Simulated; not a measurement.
# PbO2: the cell at several levels of theory

Aim: relax PbO2 (rutile) with PBE and r2SCAN and see how far the functionals disagree on the cell.

The runs shown are made with an electronic-structure code. PAW datasets, plane waves, zero pressure. Spin-unpolarised throughout; all numbers are computed.

**Experimental background.**

Reference works give two Pb–O bonds of 2.154 Å and four of 2.167 Å in the bulk crystal [2]. An older compiled distance of 2.16 Å [1] does not separate the two kinds. The compiled molar volume is 25.02 cm³ per mole of PbO₂ [3], which corresponds to a density of about 9.6 g/cm³. The compiled density of 9.64 g/cm³ [4] lies close to this; an older handbook figure of 9.375 g/cm³ at 298 K [5] is about 2% too low and is doubtful. Lead dioxide is commonly oxygen-deficient, so these compiled data can check a calculated structure but are not fine tests.

The core levels come from X-ray photoemission on electrodeposited films. On PVDF-coated carbon cloth, with the surface partly reduced to Pb(II), the fitted Pb(IV) 4f₇/₂ component lies at 136.71 eV and lattice O 1s at 528.7 eV, with C 1s set to 284.8 eV [6]. An SDS-modified film on titania nanotubes gives Pb 4f peaks at about 137.08 and 141.97 eV and lattice O 1s at 528.5 eV, with C 1s at 284.6 eV [7]. That paper interchanges the spin-orbit labels; the lower peak is 4f₇/₂.

On a common C 1s scale the O 1s energies coincide, but the Pb 4f₇/₂ energies differ by about 0.6 eV, perhaps because only the first study separates out a Pb(II) component. The 4f splitting of 4.89 eV [7] is independent of the energy reference and is the safest comparison; absolute binding energies also require core-hole relaxation in the calculation.

Sources

[1] a printed reference work, on interionic distances and crystal radii in ionic crystals
[2] a printed reference work, on interatomic distances in binary inorganic crystal structures
[3] a printed reference work, on High-pressure olivine to spinel transformations in oxides
[4] a printed reference work, on properties of lead minerals and lead oxides
[5] a printed reference work, on physical and thermodynamic data of inorganic compounds
[6] "Fabrication of PbO2/PVDF/CC Composite and Employment for the Removal of Methyl Orange" (2023, doi:10.3390/polym15061462)
[7] "Development of SDS-Modified PbO2 Anode Material Based on Ti3+ Self-Doping Black TiO2NTs Substrate as a Conductive Interlayer for Enhanced Electrocatalytic Oxidation of Methylene Blue" (2023, doi:10.3390/molecules28196993)

This is context; the session makes no direct comparison.

**1. Starting point**

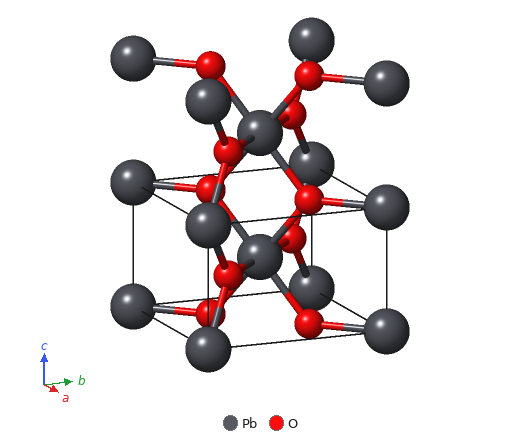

The cell seen slightly off an axis (lead dark grey, oxygen red). 1×1×2 cells are drawn.

The structure in full:

```
Pb O
1.0
     5.03631    0.00000    0.00000
     0.00000    5.03631    0.00000
     0.00000    0.00000    3.32397
Pb O
2 4
Direct
  0.00000 0.00000 0.00000
  0.50000 0.50000 0.50000
  0.30500 0.30500 0.00000
  0.19500 0.80500 0.50000
  0.80500 0.19500 0.50000
  0.69500 0.69500 0.00000
```

**2. Relaxation with PBE**

input.yaml

```yaml
crystal:
  lattice:
    - [5.03631131, 0.0, 0.0]
    - [0.0, 5.03631131, 0.0]
    - [0.0, 0.0, 3.3239654646]
  atoms:
    - { symbol: Pb, position: [0.0, 0.0, 0.0] }
    - { symbol: Pb, position: [0.5, 0.5, 0.5] }
    - { symbol: O, position: [0.305, 0.305, 0.0] }
    - { symbol: O, position: [0.195, 0.805, 0.5] }
    - { symbol: O, position: [0.805, 0.195, 0.5] }
    - { symbol: O, position: [0.695, 0.695, 0.0] }
kpoints:
  mp_grid: { grid: [6, 6, 8] }
hamiltonian:
  xc: pbe
scf:
  occupations: { method: fermi_dirac, width: 0.02 }
relax:
  f_tol: 0.005
  cell: {}
```

Run with:

```bash
> dft run input.yaml --threads 2 --pin off --max-ram 20275MiB --backend cpu --events-out ev --progress --plain --runs-dir out
```

Log:

```text
Engine: dft, x86_64-unknown-linux-gnu
Pseudopotentials: kind: paw
Pseudopotential: Pb, paw, valence charge 14, recommended cutoff 420 eV (normal), Pb.paw
Pseudopotential: O, paw, valence charge 6, recommended cutoff 420 eV (normal), O.paw
Functional definition: PBE
  parameter kappa = 0.804
  parameter beta = 0.06672455060314922
  exchange = pbe_x(kappa = kappa, mu = beta*pi^2/3)
  correlation = pbe_c(beta = beta)
Crystal: 6 atoms, lattice volume = 84.310 Å³
Basis set: ecut = 420 eV, 1679 PW (Γ), exchange–correlation on 72×72×48 points (8 copies of the dense FFT grid, shifted against one another)
Bands: 32, of which v1, the nominal top of the filled ones, is band 26 counted from 1 (25 counted from 0)
Symmetry: 16 space group operations
Space group: P42/mnm (ITA 136), of the structure as read, at distance tolerance 4.4e-5 Å
k-points: 50 of 288
Non-local potential: Pb, projectors of the file, l = 0: 2, l = 1: 2, l = 2: 2, l = 3: 2
Non-local potential: O, projectors of the file, l = 0: 2, l = 1: 2, l = 2: 1
PAW form: soft (Blöchl's): semilocal exchange-correlation on the pseudo side does not see the compensation charge
PAW one-centre angular grid: Pb, 590 points (default); XC on 64 Gauss nodes
PAW one-centre angular grid: O, 110 points (default); XC on 64 Gauss nodes
Initial density: superposition of atomic densities (neutral atoms: chi_scale 0, normalization atom), corrected by the library's trained network
Initial wavefunctions: pseudopotential atomic-orbital guess
Functional: x = pbe(κ = 0.804, μ = 0.2195149727645171), c = pbe(β = 0.06672455060314922)
SCF iter   1: F=—  HF=-26077.323688 eV  |F-HF|=—  |Δ(HF+E_count)|=         —  Δρ=3.30e-3  dr2=6.00e-3  ethr=1.77e-3  ⟨swp⟩=7.2  Hψ=7622  notcnv=0
preconditioner: auto → Resta (q_TF=auto, 2.517 Å⁻¹)  ε∞=4.2  [insulator: Δε(μ)=0.100 eV  Ē_g=16.413 eV  σ=0.020 eV  W_gap=0.83  n_scr=22 (ndim 8)  ℏωp=29.2 eV  f_vac=0.061  D(μ)=0.10/eV (n_scr^D=0)  ε∞_Penn≈4.2]
SCF iter   2: F=—  HF=-26077.324118 eV  |F-HF|=—  |Δ(HF+E_count)|=   4.30e-4  Δρ=1.46e-3  dr2=8.73e-4  ethr=1.15e-5  ⟨swp⟩=2.9  Hψ=3564  notcnv=0  defer=86
SCF iter   3: F=—  HF=-26077.324408 eV  |F-HF|=—  |Δ(HF+E_count)|=   2.90e-4  Δρ=6.90e-4  dr2=3.11e-4  ethr=1.68e-6  ⟨swp⟩=2.5  Hψ=2157  notcnv=0  defer=86
SCF iter   4: F=—  HF=-26077.324595 eV  |F-HF|=—  |Δ(HF+E_count)|=   1.88e-4  Δρ=1.10e-4  dr2=1.18e-5  ethr=5.97e-7  ⟨swp⟩=2.0  Hψ=2395  notcnv=0  defer=86
SCF iter   5: F=—  HF=-26077.324414 eV  |F-HF|=—  |Δ(HF+E_count)|=   1.81e-4  Δρ=2.52e-5  dr2=5.40e-7  ethr=2.26e-8  ⟨swp⟩=2.5  Hψ=2831  notcnv=0  defer=86
SCF iter   6: F=-26077.324415 eV  HF=-26077.324415 eV  |F-HF|=2.20e-8  |Δ(HF+E_count)|=   6.77e-7  Δρ=5.00e-6  dr2=2.75e-8  ethr=1.92e-10  ⟨swp⟩=5.9  Hψ=6610  notcnv=0
SCF 1 converged in 6 iterations: F = -26077.324415 eV  dr2 = 2.75e-8
relax step   1: F+E_penalty+E_count = -26077.32441487 eV  Δ(F+E_penalty+E_count) = +0.000e0 eV  max|allowed force component| = 9.934e-2 eV/Å  Δτ_max = 0.0000 Å  P = +7.746 GPa  Ω = 84.310 Å³  (6 SCF iters, dr2 threshold 1.00e-7 eV, accepted)
Crystal: 6 atoms, lattice volume = 88.986 Å³
Basis set: ecut = 420 eV, 1751 PW (Γ), exchange–correlation on 72×72×48 points (8 copies of the dense FFT grid, shifted against one another)
Initial density: handed on by an earlier stage of this run
Initial wavefunctions: those handed on with the density
iter 1 solved again at ethr=1.95e-4 eV; its pass at ethr=3.10e-3 eV (dr2=1.01e-1 eV) is discarded
SCF iter   1: F=—  HF=-26077.440813 eV  |F-HF|=—  |Δ(HF+E_count)|=         —  Δρ=1.29e-2  dr2=1.02e-1  ethr=1.95e-4  ⟨swp⟩=2.0  Hψ=10551  notcnv=0
preconditioner: auto → Kerker (q_TF=auto, 2.495 Å⁻¹)  [metal: Δε(μ)=0.064 eV  Ē_g=15.854 eV  σ=0.020 eV  W_gap=0.48  n_scr=22 (ndim 8)  ℏωp=28.4 eV  f_vac=0.068  D(μ)=0.73/eV (n_scr^D=0)]
SCF iter   2: F=—  HF=-26077.417463 eV  |F-HF|=—  |Δ(HF+E_count)|=   2.34e-2  Δρ=5.00e-3  dr2=1.21e-2  ethr=1.95e-4  ⟨swp⟩=2.6  Hψ=2427  notcnv=0
SCF iter   3: F=—  HF=-26077.416297 eV  |F-HF|=—  |Δ(HF+E_count)|=   1.17e-3  Δρ=2.15e-3  dr2=3.23e-3  ethr=2.33e-5  ⟨swp⟩=2.6  Hψ=2473  notcnv=0
SCF iter   4: F=—  HF=-26077.416472 eV  |F-HF|=—  |Δ(HF+E_count)|=   1.75e-4  Δρ=5.45e-4  dr2=2.20e-4  ethr=6.20e-6  ⟨swp⟩=2.8  Hψ=3083  notcnv=0
SCF iter   5: F=—  HF=-26077.416489 eV  |F-HF|=—  |Δ(HF+E_count)|=   1.69e-5  Δρ=1.08e-4  dr2=1.12e-5  ethr=4.22e-7  ⟨swp⟩=2.0  Hψ=2205  notcnv=0
SCF iter   6: F=—  HF=-26077.416498 eV  |F-HF|=—  |Δ(HF+E_count)|=   9.89e-6  Δρ=3.15e-5  dr2=9.89e-7  ethr=2.15e-8  ⟨swp⟩=2.2  Hψ=2932  notcnv=0
SCF iter   7: F=-26077.416499 eV  HF=-26077.416499 eV  |F-HF|=1.54e-8  |Δ(HF+E_count)|=   6.09e-7  Δρ=9.23e-6  dr2=1.15e-7  ethr=1.15e-9  ⟨swp⟩=5.2  Hψ=5679  notcnv=0
SCF 2 converged in 7 iterations: F = -26077.416499 eV  dr2 = 1.15e-7
relax step   2: F+E_penalty+E_count = -26077.41649902 eV  Δ(F+E_penalty+E_count) = -9.208e-2 eV  max|allowed force component| = 1.889e-1 eV/Å  Δτ_max = 0.0414 Å  P = -0.723 GPa  Ω = 88.986 Å³  energy of the carried Pulay correction = -1.655e-2 eV  (7 SCF iters, dr2 threshold 6.00e-7 eV, accepted)
Crystal: 6 atoms, lattice volume = 88.750 Å³
Basis set: ecut = 420 eV, 1747 PW (Γ), exchange–correlation on 72×72×48 points (8 copies of the dense FFT grid, shifted against one another)
iter 1 solved again at ethr=8.15e-6 eV; its pass at ethr=3.10e-3 eV (dr2=4.24e-3 eV) is discarded
SCF iter   1: F=—  HF=-26077.437594 eV  |F-HF|=—  |Δ(HF+E_count)|=         —  Δρ=3.72e-3  dr2=4.39e-3  ethr=8.15e-6  ⟨swp⟩=2.4  Hψ=9980  notcnv=0
preconditioner: auto → Kerker (q_TF=auto, 2.496 Å⁻¹)  [metal: Δε(μ)=0.023 eV  Ē_g=15.947 eV  σ=0.020 eV  W_gap=0.28  n_scr=22 (ndim 8)  ℏωp=28.4 eV  f_vac=0.061  D(μ)=0.59/eV (n_scr^D=0)]
SCF iter   2: F=—  HF=-26077.437039 eV  |F-HF|=—  |Δ(HF+E_count)|=   5.56e-4  Δρ=1.93e-3  dr2=1.48e-3  ethr=8.15e-6  ⟨swp⟩=2.1  Hψ=1887  notcnv=0
SCF iter   3: F=—  HF=-26077.436916 eV  |F-HF|=—  |Δ(HF+E_count)|=   1.23e-4  Δρ=3.66e-4  dr2=1.40e-4  ethr=2.84e-6  ⟨swp⟩=2.2  Hψ=2508  notcnv=0
SCF iter   4: F=—  HF=-26077.436691 eV  |F-HF|=—  |Δ(HF+E_count)|=   2.25e-4  Δρ=1.46e-4  dr2=1.90e-5  ethr=2.69e-7  ⟨swp⟩=2.5  Hψ=2718  notcnv=0
SCF iter   5: F=—  HF=-26077.436695 eV  |F-HF|=—  |Δ(HF+E_count)|=   4.61e-6  Δρ=4.50e-5  dr2=1.85e-6  ethr=3.66e-8  ⟨swp⟩=2.0  Hψ=2223  notcnv=0
SCF iter   6: F=—  HF=-26077.436696 eV  |F-HF|=—  |Δ(HF+E_count)|=   7.02e-7  Δρ=2.92e-5  dr2=6.04e-7  ethr=1.15e-9  ⟨swp⟩=5.9  Hψ=6501  notcnv=0
SCF iter   7: F=-26077.436696 eV  HF=-26077.436696 eV  |F-HF|=3.31e-8  |Δ(HF+E_count)|=   5.11e-8  Δρ=5.21e-6  dr2=4.15e-8  ethr=1.15e-9  ⟨swp⟩=5.1  Hψ=5394  notcnv=0
SCF 3 converged in 7 iterations: F = -26077.436696 eV  dr2 = 4.15e-8
relax step   3: F+E_penalty+E_count = -26077.43669586 eV  Δ(F+E_penalty+E_count) = -2.020e-2 eV  max|allowed force component| = 4.128e-3 eV/Å  Δτ_max = 0.0208 Å  P = -0.189 GPa  Ω = 88.750 Å³  energy of the carried Pulay correction = -1.573e-2 eV  (7 SCF iters, dr2 threshold 6.00e-7 eV, accepted)
[... 8 lines left out ...]
relax step   4: F+E_penalty+E_count = -26077.43717285 eV  Δ(F+E_penalty+E_count) = -4.770e-4 eV  max|allowed force component| = 8.271e-4 eV/Å  Δτ_max = 0.0001 Å  P = -0.014 GPa  Ω = 88.634 Å³  energy of the carried Pulay correction = -1.533e-2 eV  (4 SCF iters, dr2 threshold 1.38e-7 eV, accepted)
[... 11 lines left out ...]
relax step   5: F+E_penalty+E_count = -26077.45774904 eV  Δ(F+E_penalty+E_count) = -2.058e-2 eV  max|allowed force component| = 1.692e-4 eV/Å  Δτ_max = 0.0000 Å  P = +0.373 GPa  Ω = 88.634 Å³  stress off target by 4.81e-1 GPa  SCF on the basis re-selected at this cell (its energy is not comparable with the rows above)  (7 SCF iters)
[... 9 lines left out ...]
relax step   6: F+E_penalty+E_count = -26077.45719664 eV  Δ(F+E_penalty+E_count) = +5.524e-4 eV  max|allowed force component| = 1.168e-3 eV/Å  Δτ_max = 0.0004 Å  P = +0.017 GPa  Ω = 88.882 Å³  energy of the carried Pulay correction = -8.697e-4 eV  (4 SCF iters, dr2 threshold 5.78e-7 eV, accepted)
iter 1 solved again at ethr=5.18e-8 eV; its pass at ethr=3.10e-3 eV (dr2=2.69e-5 eV) is discarded
SCF iter   1: F=—  HF=-26077.458248 eV  |F-HF|=—  |Δ(HF+E_count)|=         —  Δρ=3.00e-5  dr2=4.87e-7  ethr=5.18e-8  ⟨swp⟩=4.3  Hψ=12619  notcnv=0
preconditioner: auto → Kerker (q_TF=auto, 2.495 Å⁻¹)  [metal: Δε(μ)=0.019 eV  Ē_g=15.936 eV  σ=0.020 eV  W_gap=0.23  n_scr=22 (ndim 8)  ℏωp=28.4 eV  f_vac=0.062  D(μ)=0.61/eV (n_scr^D=0)]
SCF iter   2: F=—  HF=-26077.458019 eV  |F-HF|=—  |Δ(HF+E_count)|=   2.29e-4  Δρ=1.75e-5  dr2=2.74e-7  ethr=9.36e-10  ⟨swp⟩=2.2  Hψ=2543  notcnv=0
SCF iter   3: F=—  HF=-26077.458019 eV  |F-HF|=—  |Δ(HF+E_count)|=   1.77e-7  Δρ=8.73e-6  dr2=7.57e-8  ethr=5.27e-10  ⟨swp⟩=2.1  Hψ=2119  notcnv=0
SCF iter   4: F=—  HF=-26077.458019 eV  |F-HF|=—  |Δ(HF+E_count)|=   3.22e-8  Δρ=3.10e-6  dr2=8.60e-9  ethr=1.46e-10  ⟨swp⟩=2.4  Hψ=2490  notcnv=0
SCF iter   5: F=—  HF=-26077.458019 eV  |F-HF|=—  |Δ(HF+E_count)|=   6.69e-9  Δρ=6.93e-7  dr2=5.08e-10  ethr=1.65e-11  ⟨swp⟩=2.7  Hψ=2859  notcnv=0
SCF iter   6: F=—  HF=-26077.458019 eV  |F-HF|=—  |Δ(HF+E_count)|=  3.67e-10  Δρ=2.68e-7  dr2=1.00e-10  ethr=1.00e-12  ⟨swp⟩=2.7  Hψ=2842  notcnv=0
SCF iter   7: F=-26077.458019 eV  HF=-26077.458019 eV  |F-HF|=2.18e-11  |Δ(HF+E_count)|=  9.09e-11  Δρ=6.25e-8  dr2=3.33e-12  ethr=1.00e-12  ⟨swp⟩=5.1  Hψ=5753  notcnv=0
SCF 7 converged in 7 iterations: F = -26077.458019 eV  dr2 = 3.33e-12
relax step   7: F+E_penalty+E_count = -26077.45801884 eV  Δ(F+E_penalty+E_count) = -8.222e-4 eV  max|allowed force component| = 1.219e-3 eV/Å  Δτ_max = 0.0000 Å  P = +0.024 GPa  Ω = 88.882 Å³  stress off target by 2.37e-2 GPa  SCF on the basis re-selected at this cell (its energy is not comparable with the rows above)  (7 SCF iters)
basis re-selected at this cell: Δ(F+E_penalty+E_count) = -8.222e-4 eV, ΔP = +0.007 GPa vs the last step (what re-selecting the basis moved, of the pressure what is left beyond the Pulay correction that the steps carried, after the strain that the cell walked since its last selection, with what the two solves' SCF thresholds leave and, on support functions, any second-order correction that the steps lacked; it is no measure of the basis error at this ecutwfc). This SCF's stress stands 2.37e-2 GPa from its target on what of the cell is left free (relax.cell.stress_tol is 5.00e-2 GPa) and its largest allowed force component is 1.22e-3 eV/Å (relax.f_tol is 5.00e-3 eV/Å): within both
SCF converged after 7 iterations
Free energy (F): -26077.458019 eV
Harris-Foulkes:  -26077.458019 eV  (|F-HF|=2.18e-11)
Internal energy: -26077.457196 eV  (E = F + TS)
E sigma→0 (E₀):  -26077.457607 eV
Entropy (-TS):   -0.000823 eV (-0.137 meV/atom)
Fermi energy:    7.284675 eV
--- Per-component energies (eV) ---
  E_band       = -117.103889
  E_kinetic    = 1276.440675
  E_local      = -3526.115029  (includes V_loc(G=0)·N_el)
  E_nonlocal   = 903.229726
  E_hartree    = 1352.966384
  E_xc         = -725.705149
  E_vxc        = -628.769607  (∫ρ·V_xc dr)
  E_paw        = -21466.020746  (= ΣΔE_a)
  E_vpaw       = -847.831932  (= ΣTr[D̂ρ^β])
  E_aug_tail   = 0.009475  (compensation charges beyond the density's cutoff)
  E_ewald      = -3892.262531
  E_smearing   = -0.000823  (= −TS)
  E_closure    = 0.000000  (closes the sum)
  Σ components = -26077.458019   (vs F -26077.458019, Δ=0.00e0)
--- Forces (eV/Å), atoms counted from 1 ---
  atom   1  Pb    -0.00000000     0.00000000     0.00000000
  atom   2  Pb    -0.00000000    -0.00000000     0.00000000
  atom   3  O      0.00121886     0.00121886     0.00000000
  atom   4  O     -0.00121886     0.00121886     0.00000000
  atom   5  O      0.00121886    -0.00121886     0.00000000
  atom   6  O     -0.00121886    -0.00121886     0.00000000
  max |Σ_I F_I| component: 0.00e0 eV/Å
--- Stress (GPa, compression-positive) ---
        0.023721       0.000000       0.000000
        0.000000       0.023721       0.000000
        0.000000       0.000000       0.023187
  P = ⅓ Tr σ = 0.0235 GPa (0.235 kbar)
--- Relaxed structure (5 steps of the walk, 5 accepted, 2 SCFs on fresh bases) ---
  F+E_penalty+E_count = -26077.45801884 eV   max|allowed force component| = 1.219e-3 eV/Å   (the final SCF, on the basis selected at the relaxed cell)
  cell:  # Å, volume = 88.8823 Å³
    - [5.08243934666204, 0.0, 0.0]
    - [0.0, 5.08243934666204, 0.0]
    - [0.0, 0.0, 3.4408914615732376]
  atoms:
    - { symbol: Pb, position: [1.1481441933718343e-19, 1.1481441933718268e-19, 0.0] }
    - { symbol: Pb, position: [0.5000000000000001, 0.5000000000000001, 0.5] }
    - { symbol: O, position: [0.30796643464802426, 0.30796643464802426, 0.0] }
    - { symbol: O, position: [0.19203356535197583, 0.8079664346480245, 0.5] }
    - { symbol: O, position: [0.8079664346480245, 0.19203356535197583, 0.5] }
    - { symbol: O, position: [0.6920335653519759, 0.6920335653519759, 0.0] }
```

Run time: 15 s. Hardware: 2 threads of AMD EPYC 7R13 (Zen 3), shared host; peak memory 0.64 GiB.

Ionic steps:

| step | energy change (meV/atom) | largest force (eV/Å) | pressure (GPa) | volume (Å³/atom) |
| --- | --- | --- | --- | --- |
| 1 | 0.0 | 0.0993 | 7.75 | 14.052 |
| 2 | -15.3 | 0.1889 | -0.72 | 14.831 |
| 3 | -18.7 | 0.0041 | -0.19 | 14.792 |
| 4 | -18.8 | 0.0008 | -0.01 | 14.772 |
| 5 | -22.2 | 0.0002 | 0.37 | 14.772 |
| 6 | -22.1 | 0.0012 | 0.02 | 14.814 |
| 7 | -22.3 | 0.0012 | 0.02 | 14.814 |

Steps 5, 7 solve the same cell on a plane-wave basis chosen anew, so the energy can jump there without a move.

The table lists every geometry solved, with passes on a fresh basis, whose energies don't compare exactly with the rows above.

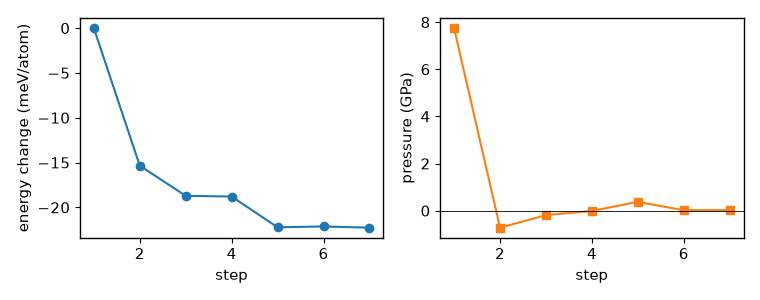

Energy and pressure along the relaxation.

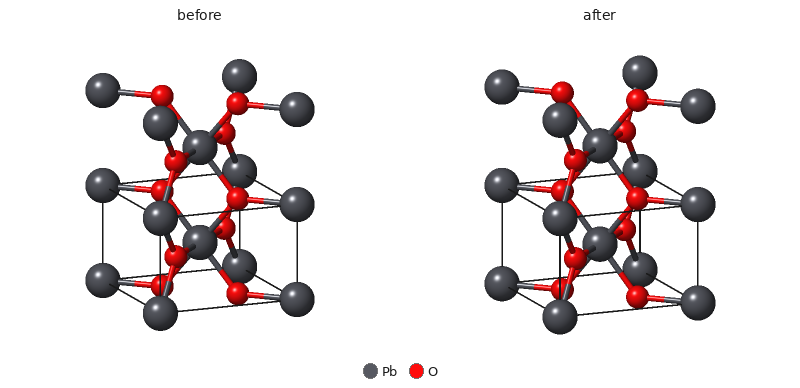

Before and after, at one scale.

```
                         before     after   change
                a (Å)     5.036     5.082  +0.92 %
                c (Å)     3.324     3.441  +3.52 %
     volume (Å³/atom)    14.052    14.814  +5.42 %
shortest distance (Å)     2.166     2.206  +1.84 %
          space group  P4_2/mnm  P4_2/mnm     same
```

(Continued in part 2 of 2.)
